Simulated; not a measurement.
# Zr (P6_3/mmc): from the first guess to the electronic structure

Task: find the zero-pressure cell of Zr (P6_3/mmc) and describe its electrons. Whether the element takes this structure at low temperature is a separate question.

Computed with an electronic-structure code (DFT r²SCAN, scalar-relativistic, plane waves, PAW (the target; the first runs use scalar-relativistic PBE), unless a step's input says otherwise).

**The experiment to reproduce.**

From a printed reference work, data compilation, for a bulk crystal of Zr at 298.15 K: lattice constant a 3.232 Å; lattice constant c 5.147 Å.

How close the calculation comes is told below.

## (1) Starting point

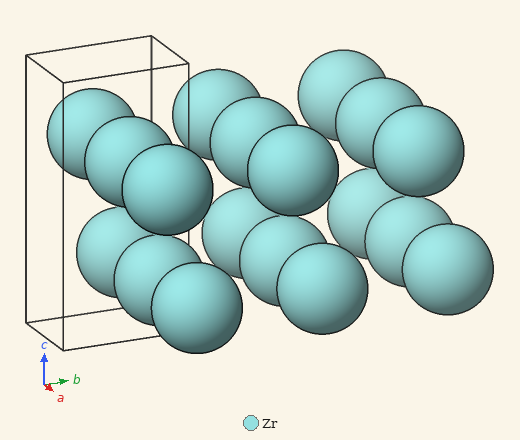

Start, viewed slightly off an axis; zirconium light teal. 3×3×1 cells are drawn.

As a file:

```
CELL_PARAMETERS angstrom
3.23200 0.00000 0.00000
-1.61600 2.79899 0.00000
0.00000 0.00000 5.14700
ATOMIC_POSITIONS crystal
Zr 0.33333 0.66667 0.25000
Zr 0.66667 0.33333 0.75000
```

## (2) Full relaxation (PBE, 8×8×4 mesh)

input.yaml

```yaml
crystal:
  lattice:
    - [3.232, 0.0, 0.0]
    - [-1.616, 2.798994105, 0.0]
    - [0.0, 0.0, 5.147]
  atoms:
    - { symbol: Zr, position: [0.3333333333, 0.6666666667, 0.25] }
    - { symbol: Zr, position: [0.6666666667, 0.3333333333, 0.75] }
basis:
  ecutwfc: 420
  ecutrho_ratio: 4
kpoints:
  mp_grid: { grid: [8, 8, 4] }
hamiltonian:
  xc: pbe
scf:
  occupations: { method: gaussian, width: 0.05 }
output:
  forces: true
  stress: true
  eigenvalues: true
relax:
  f_tol: 0.03
  max_steps: 60
  cell: { stress_tol: 0.3 }
```

Launch:

```bash
dft run input.yaml --threads 1 --pin off --max-ram 2560MiB --backend cpu --events-out ev --progress --plain --runs-dir out
```

What it wrote, cut to the lines that bear on the results:

```text
Warning: RAYON_NUM_THREADS=1 ignored (pool sized by the plan → 1); use --threads N
[...]
Pseudopotentials: kind: paw
Pseudopotential: Zr, paw, valence charge 12, recommended cutoff 420 eV (normal), Zr.paw
Functional definition: PBE
[...]
Crystal: 2 atoms, lattice volume = 46.562 Å³
Basis set: ecut = 420 eV, 929 PW (Γ), exchange–correlation on 48×48×72 points (8 copies of the dense FFT grid, shifted against one another)
Bands: 16, of which v1, the nominal top of the filled ones, is band 12 counted from 1 (11 counted from 0)
Symmetry: 24 space group operations
Space group: P63/mmc (ITA 194), of the structure as read, at distance tolerance 3.6e-5 Å
k-points: 30 of 256
[...]
SCF iter   1: F=—  HF=-8367.684958 eV  |F-HF|=—  |Δ(HF+E_count)|=         —  Δρ=3.55e-3  dr2=2.86e-3  ethr=1.77e-3  ⟨swp⟩=4.8  Hψ=2051  notcnv=0
[...]
relax step   1: F+E_penalty+E_count = -8367.68479855 eV  Δ(F+E_penalty+E_count) = +0.000e0 eV  max|allowed force component| = 2.429e-17 eV/Å  Δτ_max = 0.0000 Å  P = +0.793 GPa  Ω = 46.562 Å³  (6 SCF iters, dr2 threshold 1.00e-7 eV, accepted)
[...]
relax step   3: F+E_penalty+E_count = -8367.68567789 eV  Δ(F+E_penalty+E_count) = -8.793e-4 eV  max|allowed force component| = 1.295e-16 eV/Å  Δτ_max = 0.0000 Å  P = -0.009 GPa  Ω = 46.940 Å³  energy of the carried Pulay correction = -4.270e-5 eV  (6 SCF iters, accepted)
[...]
relax step   4: F+E_penalty+E_count = -8367.68572105 eV  Δ(F+E_penalty+E_count) = -4.316e-5 eV  max|allowed force component| = 1.295e-16 eV/Å  Δτ_max = 0.0000 Å  P = -0.009 GPa  Ω = 46.940 Å³  stress off target by 1.22e-2 GPa  SCF on the basis re-selected at this cell (its energy is not [...]
SCF converged after 7 iterations
Free energy (F): -8367.685721 eV
[...]
E sigma→0 (E₀):  -8367.684889 eV
Entropy (-TS):   -0.001664 eV (-0.832 meV/atom)
Fermi energy:    13.924702 eV
[...]
--- Forces (eV/Å), atoms counted from 1 ---
  atom   1  Zr     0.00000000    -0.00000000     0.00000000
  atom   2  Zr     0.00000000     0.00000000    -0.00000000
[...]
--- Stress (GPa, compression-positive) ---
       -0.007349       0.000000      -0.000000
        0.000000      -0.007349      -0.000000
       -0.000000      -0.000000      -0.012176
  P = ⅓ Tr σ = -0.0090 GPa (-0.090 kbar)
--- Band table (eV; the first three rows and the last of 30) ---
  k-point 0: bands = ["-34.9758", "-34.8262", "-13.4883", "-12.6435", "-12.6435", "-12.5074", "-12.5055", "-12.5055", "8.2408", "10.8670", "14.7303", "14.7303", "14.8784", "15.0161", "15.4149", "15.4149"]
[...]
--- Relaxed structure (3 steps of the walk, 2 accepted, 1 SCFs on fresh bases) ---
  F+E_penalty+E_count = -8367.68572105 eV   max|allowed force component| = 1.295e-16 eV/Å   (the final SCF, on the basis selected at the relaxed cell)
  cell:  # Å, volume = 46.9404 Å³
    - [3.2405907474385707, -2.3069671279758005e-34, -3.604636137462188e-36]
    - [-1.6202953737192853, 2.8064339105506044, -1.0684507797035591e-35]
    - [-5.740427660774022e-36, -2.2961710643096087e-35, 5.161405766407803]
  atoms:
    - { symbol: Zr, position: [0.33333333333333326, 0.6666666666666665, 0.25] }
    - { symbol: Zr, position: [0.6666666666666666, 0.33333333333333326, 0.7499999999999999] }
```

It took 3.4 s on 1 thread of Intel Xeon 6975P-C (Granite Rapids), shared host; peak memory 0.38 GiB.

Step by step:

| step | energy from step 1 (meV/atom) | largest force component (eV/Å) | pressure (GPa) | volume (Å³/atom) |
| --- | --- | --- | --- | --- |
| 1 | 0.0 | 0.000 | 0.79 | 23.281 |
| 2 | 0.3 | 0.000 | -0.96 | 23.703 |
| 3 | -0.4 | 0.000 | -0.01 | 23.470 |
| 4 | -0.5 | 0.000 | -0.01 | 23.470 |

Step 1 is the start. Step 2 was tried and not accepted. Step 4 repeats the geometry before it on a plane-wave basis chosen anew for the final cell, which leaves the energy as it was.

In short: volume 23.470 Å³/atom, pressure -0.01 GPa, metallic.

## (3) First run at r²SCAN

input.yaml

```yaml
crystal:
  lattice:
    - [3.2405907474, 0.0, 0.0]
    - [-1.6202953737, 2.8064339106, 0.0]
    - [0.0, 0.0, 5.1614057664]
  atoms:
    - { symbol: Zr, position: [0.3333333333, 0.6666666667, 0.25] }
    - { symbol: Zr, position: [0.6666666667, 0.3333333333, 0.75] }
basis:
  ecutwfc: 500
  ecutrho_ratio: 4
kpoints:
  mp_grid: { grid: [16, 16, 10] }
hamiltonian:
  xc: r2scan
scf:
  occupations: { method: gaussian, width: 0.05 }
output:
  forces: true
  stress: true
  eigenvalues: true
relax:
  f_tol: 0.02
  max_steps: 40
  cell: { stress_tol: 0.2, fix: [volume] }
```

Launch:

```bash
dft run input.yaml --threads 1 --pin off --max-ram 2560MiB --backend cpu --events-out ev --progress --plain --runs-dir out
```

What it wrote, cut to the lines that bear on the results:

```text
Warning: RAYON_NUM_THREADS=1 ignored (pool sized by the plan → 1); use --threads N
[...]
[... 1 set-up line as earlier in the session ...]
Pseudopotential: Zr, paw, valence charge 12, recommended cutoff 500 eV (meta_gga), Zr.paw
Functional definition: r2SCAN
[...]
Crystal: 2 atoms, lattice volume = 46.940 Å³
Basis set: ecut = 500 eV, 1165 PW (Γ), exchange–correlation on 96×96×160 points (64 copies of the dense FFT grid, shifted against one another)
Bands: 16, of which v1, the nominal top of the filled ones, is band 12 counted from 1 (11 counted from 0)
[... 2 set-up lines as earlier in the session ...]
k-points: 180 of 2560
[...]
SCF iter   1: F=—  HF=-8389.987784 eV  |F-HF|=—  |Δ(HF+E_count)|=         —  Δρ=7.34e-3  dr2=1.94e-2  dr2_τ=9.92e-3  ethr=1.77e-3  ⟨swp⟩=4.9  Hψ=12346  notcnv=0
[...]
  atom   2  Zr     0.00000000     0.00000000     0.00000000
[...]
--- Stress (GPa, compression-positive) ---
        0.145081       0.000000       0.000000
        0.000000       0.145081       0.000000
        0.000000       0.000000      -0.115841
  P = ⅓ Tr σ = 0.0581 GPa (0.581 kbar)
--- Band table (eV; the first three rows and the last of 180) ---
  k-point 0: bands = ["-36.6441", "-36.4824", "-14.4922", "-13.5926", "-13.5926", "-13.4593", "-13.4510", "-13.4510", "7.9367", "10.7462", "14.8951", "14.8951", "14.9302", "15.0528", "15.6324", "15.6324"]
[...]
--- Relaxed structure (1 steps of the walk, 1 accepted, 1 SCFs on fresh bases) ---
  F+E_penalty+E_count = -8390.04790042 eV   max|allowed force component| = 6.939e-17 eV/Å   (the final SCF, on the basis selected at the relaxed cell)
  cell:  # Å, volume = 46.9404 Å³
    - [3.240590747447804, 0.0, 0.0]
    - [-1.620295373723902, 2.8064339105586007, 0.0]
    - [0.0, 0.0, 5.1614057664]
  atoms:
    - { symbol: Zr, position: [0.3333333333333333, 0.6666666666666666, 0.25] }
    - { symbol: Zr, position: [0.6666666666666666, 0.3333333333333333, 0.75] }
```

Run time: 15 s. Hardware: 1 thread of Intel Xeon 6975P-C (Granite Rapids), shared host; peak memory 0.6 GiB.

Relaxation path:

| step | energy from step 1 (meV/atom) | largest force component (eV/Å) | pressure (GPa) | volume (Å³/atom) |
| --- | --- | --- | --- | --- |
| 1 | 0.0 | 0.000 | 0.06 | 23.470 |
| 2 | 0.0 | 0.000 | 0.06 | 23.470 |

Step 1 is the start. Step 2 repeats the geometry before it on a plane-wave basis chosen anew for the final cell, which leaves the energy as it was.

In short: volume 23.470 Å³/atom, pressure 0.06 GPa, a metal on this mesh.

## (4) Next volume: 23.564 Å³/atom, shape and atoms relaxed

Edit input.yaml of step 3 so:

```diff
@@ -2,5 +2,5 @@
   lattice:
-    - [3.2405907474, 0.0, 0.0]
-    - [-1.6202953737, 2.8064339106, 0.0]
-    - [0.0, 0.0, 5.1614057664]
+    - [3.2449057868, 0.0, 0.0]
+    - [-1.6224528934, 2.8101708443, 0.0]
+    - [0.0, 0.0, 5.1682784853]
   atoms:
@@ -22,4 +22,4 @@
 relax:
-  f_tol: 0.02
+  f_tol: 0.01
   max_steps: 40
-  cell: { stress_tol: 0.2, fix: [volume] }
+  cell: { stress_tol: 0.1, fix: [volume] }
```

Launch:

```bash
dft run input.yaml --threads 1 --pin off --max-ram 2560MiB --backend cpu --events-out ev --progress --plain --runs-dir out
```

What it wrote, cut to the lines that bear on the results:

```text
Warning: RAYON_NUM_THREADS=1 ignored (pool sized by the plan → 1); use --threads N
[...]
[... 3 set-up lines as earlier in the session ...]
[...]
Crystal: 2 atoms, lattice volume = 47.128 Å³
Basis set: ecut = 500 eV, 1177 PW (Γ), exchange–correlation on 96×96×160 points (64 copies of the dense FFT grid, shifted against one another)
Bands: 16, of which v1, the nominal top of the filled ones, is band 12 counted from 1 (11 counted from 0)
[... 2 set-up lines as earlier in the session ...]
k-points: 180 of 2560
[...]
SCF iter   1: F=—  HF=-8389.988690 eV  |F-HF|=—  |Δ(HF+E_count)|=         —  Δρ=7.35e-3  dr2=1.96e-2  dr2_τ=9.79e-3  ethr=1.77e-3  ⟨swp⟩=4.9  Hψ=12355  notcnv=0
[...]
  atom   2  Zr    -0.00000000     0.00000000    -0.00000000
[...]
--- Stress (GPa, compression-positive) ---
       -0.330366      -0.000000       0.000000
        0.000000      -0.330366       0.000000
        0.000000       0.000000      -0.264030
  P = ⅓ Tr σ = -0.3083 GPa (-3.083 kbar)
--- Band table (eV; the first three rows and the last of 180) ---
  k-point 0: bands = ["-36.7183", "-36.5573", "-14.5623", "-13.6737", "-13.6737", "-13.5362", "-13.5314", "-13.5314", "7.8793", "10.6936", "14.8239", "14.8239", "14.8779", "15.0143", "15.5650", "15.5650"]
[...]
--- Relaxed structure (2 steps of the walk, 2 accepted, 1 SCFs on fresh bases) ---
  F+E_penalty+E_count = -8390.04781253 eV   max|allowed force component| = 6.245e-17 eV/Å   (the final SCF, on the basis selected at the relaxed cell)
  cell:  # Å, volume = 47.1282 Å³
    - [3.248375408995799, 0.0, 0.0]
    - [-1.6241877044978994, 2.8131756252190274, 0.0]
    - [0.0, 0.0, 5.157243801989931]
  atoms:
    - { symbol: Zr, position: [0.3333333333333333, 0.6666666666666666, 0.25] }
    - { symbol: Zr, position: [0.6666666666666665, 0.3333333333333333, 0.7500000000000001] }
```

Wall time 22 s (1 thread of Intel Xeon 6975P-C (Granite Rapids), shared host); peak memory 0.6 GiB.

Step by step:

| step | energy from step 1 (meV/atom) | largest force component (eV/Å) | pressure (GPa) | volume (Å³/atom) |
| --- | --- | --- | --- | --- |
| 1 | 0.0 | 0.000 | -0.33 | 23.564 |
| 2 | 0.0 | 0.000 | -0.31 | 23.564 |
| 3 | 0.0 | 0.000 | -0.31 | 23.564 |

Step 1 is the start. Step 3 repeats the geometry before it on a plane-wave basis chosen anew for the final cell, which leaves the energy as it was. The run keeps the 24 symmetry operations that it found, so it can't reach a distortion that breaks them.

In short: volume 23.564 Å³/atom, pressure -0.31 GPa, metallic.

## (5) Volume 23.485 Å³/atom, shape and atoms relaxed

Edit input.yaml of step 4 so:

```diff
@@ -2,5 +2,5 @@
   lattice:
-    - [3.2449057868, 0.0, 0.0]
-    - [-1.6224528934, 2.8101708443, 0.0]
-    - [0.0, 0.0, 5.1682784853]
+    - [3.2447353413, 0.0, 0.0]
+    - [-1.6223676706, 2.8100232341, 0.0]
+    - [0.0, 0.0, 5.1514646926]
   atoms:
```

Launch:

```bash
dft run input.yaml --threads 1 --pin off --max-ram 2560MiB --backend cpu --events-out ev --progress --plain --runs-dir out
```

What it wrote, cut to the lines that bear on the results:

```text
Warning: RAYON_NUM_THREADS=1 ignored (pool sized by the plan → 1); use --threads N
[...]
[... 3 set-up lines as earlier in the session ...]
[...]
Crystal: 2 atoms, lattice volume = 46.970 Å³
Basis set: ecut = 500 eV, 1177 PW (Γ), exchange–correlation on 96×96×160 points (64 copies of the dense FFT grid, shifted against one another)
Bands: 16, of which v1, the nominal top of the filled ones, is band 12 counted from 1 (11 counted from 0)
[... 2 set-up lines as earlier in the session ...]
k-points: 180 of 2560
[...]
SCF iter   1: F=—  HF=-8389.987974 eV  |F-HF|=—  |Δ(HF+E_count)|=         —  Δρ=7.35e-3  dr2=1.96e-2  dr2_τ=9.90e-3  ethr=1.77e-3  ⟨swp⟩=4.9  Hψ=12340  notcnv=0
[...]
  atom   2  Zr     0.00000000    -0.00000000     0.00000000
[...]
--- Stress (GPa, compression-positive) ---
       -0.016570      -0.000000       0.000000
       -0.000000      -0.016570       0.000000
        0.000000       0.000000       0.076714
  P = ⅓ Tr σ = 0.0145 GPa (0.145 kbar)
--- Band table (eV; the first three rows and the last of 180) ---
  k-point 0: bands = ["-36.6570", "-36.4938", "-14.5073", "-13.6094", "-13.6094", "-13.4702", "-13.4657", "-13.4657", "7.9279", "10.7383", "14.8785", "14.8785", "14.9456", "15.0703", "15.6231", "15.6231"]
[...]
--- Relaxed structure (1 steps of the walk, 1 accepted, 1 SCFs on fresh bases) ---
  F+E_penalty+E_count = -8390.04795801 eV   max|allowed force component| = 6.476e-17 eV/Å   (the final SCF, on the basis selected at the relaxed cell)
  cell:  # Å, volume = 46.9699 Å³
    - [3.244735341286738, -2.886761445734442e-11, 0.0]
    - [-1.622367670618369, 2.8100232341259193, 0.0]
    - [0.0, 0.0, 5.1514646926]
  atoms:
    - { symbol: Zr, position: [0.3333333333333333, 0.6666666666666666, 0.25] }
    - { symbol: Zr, position: [0.6666666666666665, 0.3333333333333333, 0.75] }
```

Wall time 15 s (1 thread of Intel Xeon 6975P-C (Granite Rapids), shared host); peak memory 0.61 GiB.

Step by step:

| step | energy from step 1 (meV/atom) | largest force component (eV/Å) | pressure (GPa) | volume (Å³/atom) |
| --- | --- | --- | --- | --- |
| 1 | 0.0 | 0.000 | 0.02 | 23.485 |
| 2 | 0.0 | 0.000 | 0.01 | 23.485 |

Step 1 is the start. Step 2 repeats the geometry before it on a plane-wave basis chosen anew for the final cell, which leaves the energy as it was. The run keeps the 24 symmetry operations that it found, so it can't reach a distortion that breaks them.

Result: volume 23.485 Å³/atom, pressure 0.01 GPa, metallic.

## (6) The volume search in one table

| step | level | mesh | relaxed | volume (Å³/atom) | pressure (GPa) |
| --- | --- | --- | --- | --- | --- |
| 2 | PBE | 8×8×4 | all | 23.470 | -0.01 |
| 3 | r²SCAN | 16×16×10 | shape, atoms | 23.470 | 0.06 |
| 4 | r²SCAN | 16×16×10 | shape, atoms | 23.564 | -0.31 |
| 5 | r²SCAN | 16×16×10 | shape, atoms | 23.485 | 0.01 |

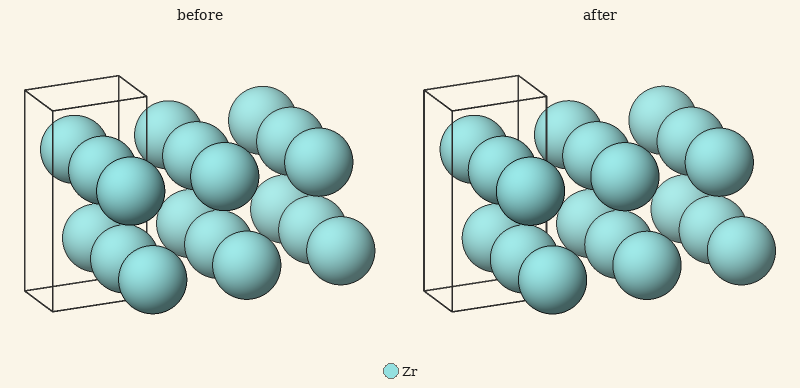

Before and after, drawn at the same scale.

How the cell compares, before and after:

| cell as typed | before | after | change |
| --- | --- | --- | --- |
| a (Å) | 3.232 | 3.245 | +0.4 % |
| b (Å) | 3.232 | 3.245 | +0.4 % |
| c (Å) | 5.147 | 5.151 | +0.1 % |
| volume (Å³/atom) | 23.281 | 23.485 | +0.9 % |
| shortest distance (Å) | 3.179 | 3.185 | +0.2 % |
| space group | P6_3/mmc | P6_3/mmc | same |

(Continued in part 2 of 2.)
